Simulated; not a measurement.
**TiO2: the cell at several levels of theory**

Cell and atoms of TiO2 (rutile) are relaxed in turn with PBE and r2SCAN.

The runs shown are made with an electronic-structure code. PAW datasets, plane waves, zero pressure. Calculated at 0 K for a non-magnetic cell.

### Step 1. The system as given

This is the cell as the run starts from it, not yet at rest; its lengths are not the crystal's.

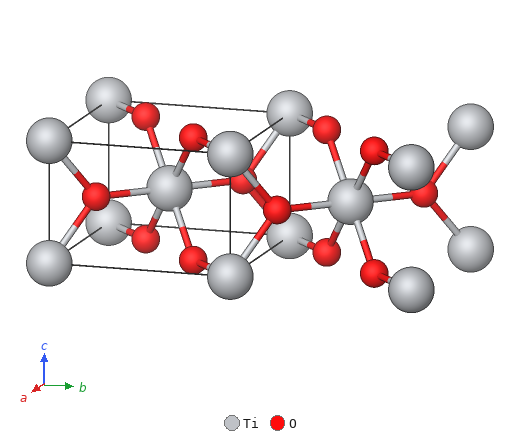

The cell seen slightly off an axis (titanium light grey, oxygen red). 1×2×1 cells are drawn.

Coordinates:

```xyz
6
Lattice="5.2081 0.0000 0.0000 0.0000 5.2081 0.0000 0.0000 0.0000 3.4373" Properties=species:S:1:pos:R:3 pbc="T T T"
Ti    0.0000    0.0000    0.0000
Ti    2.6040    2.6040    1.7187
O     1.5885    1.5885    0.0000
O     1.0156    4.1925    1.7187
O     4.1925    1.0156    1.7187
O     3.6196    3.6196    0.0000
```

### Step 2. Relaxing with PBE

Input file input.yaml:

```yaml
crystal:
  lattice:
    - [5.2080859, 0.0, 0.0]
    - [0.0, 5.2080859, 0.0]
    - [0.0, 0.0, 3.437336694]
  atoms:
    - { symbol: Ti, position: [0.0, 0.0, 0.0] }
    - { symbol: Ti, position: [0.5, 0.5, 0.5] }
    - { symbol: O, position: [0.305, 0.305, 0.0] }
    - { symbol: O, position: [0.195, 0.805, 0.5] }
    - { symbol: O, position: [0.805, 0.195, 0.5] }
    - { symbol: O, position: [0.695, 0.695, 0.0] }
kpoints:
  mp_grid: { grid: [4, 4, 6] }
hamiltonian:
  xc: pbe
scf:
  occupations: { method: fermi_dirac, width: 0.02 }
relax:
  f_tol: 0.005
  cell: {}
```

Launch:

```sh
$ dft run input.yaml --threads 2 --pin off --max-ram 20275MiB --backend cpu --events-out ev --progress --plain --runs-dir out
```

The runs that follow: Relaxing with r2SCAN.

Q: Predict the outcome of this session. Wanted: for each run, a; c; volume; space group; SCF geometries.

The runs gave:

```
 level  a (Å)  c (Å)  volume (Å³/atom)  space group  SCF geometries
   PBE  4.643  2.964            10.651     P4_2/mnm              11
r2SCAN  4.597  2.953            10.402     P4_2/mnm               6
```

From the start to the first minimum the volume moved by -31.5 %. r2SCAN gives the smallest cell and PBE the largest; they differ by 2.4 % in volume, a mean of 0.8 % in length. A measured a is 4.59394 Å (293.15 K; powder; a printed reference work, data compilation); the misses are PBE +1.1 %, r2SCAN +0.1 %. 4 values of this kind are on record (4.592 to 4.594 Å); this one was drawn at random. A measured c is 2.959 Å (quoted in “Hydrogen Impurity Defects in Rutile TiO2”, 2015, pmc:4667266); the misses are PBE +0.2 %, r2SCAN -0.2 %. 2 values of this kind are on record in papers (2.958 to 2.959 Å); this one was drawn at random. The calculation is for a static lattice, without the thermal expansion and zero-point motion that a measured cell holds. The meshes differ: PBE 4×4×6, r2SCAN 6×6×8.

**Sources of the measured values.**

A printed reference work, data compilation reports, for a powder of TiO2 at 293.15 K: lattice constant a 4.59394 Å.

“Hydrogen Impurity Defects in Rutile TiO2”, 2015, pmc:4667266 quotes, for a bulk crystal of TiO2: lattice constant c 2.959 Å.

Wall-clock times with 6 atoms in the input: PBE relaxation, 11 s; r2SCAN relaxation, 19 s. They ran on 2 threads of AMD EPYC 7R13 (Zen 3). This isn't a like-for-like benchmark. The hosts were shared, so the times are rough. The program was a development build.
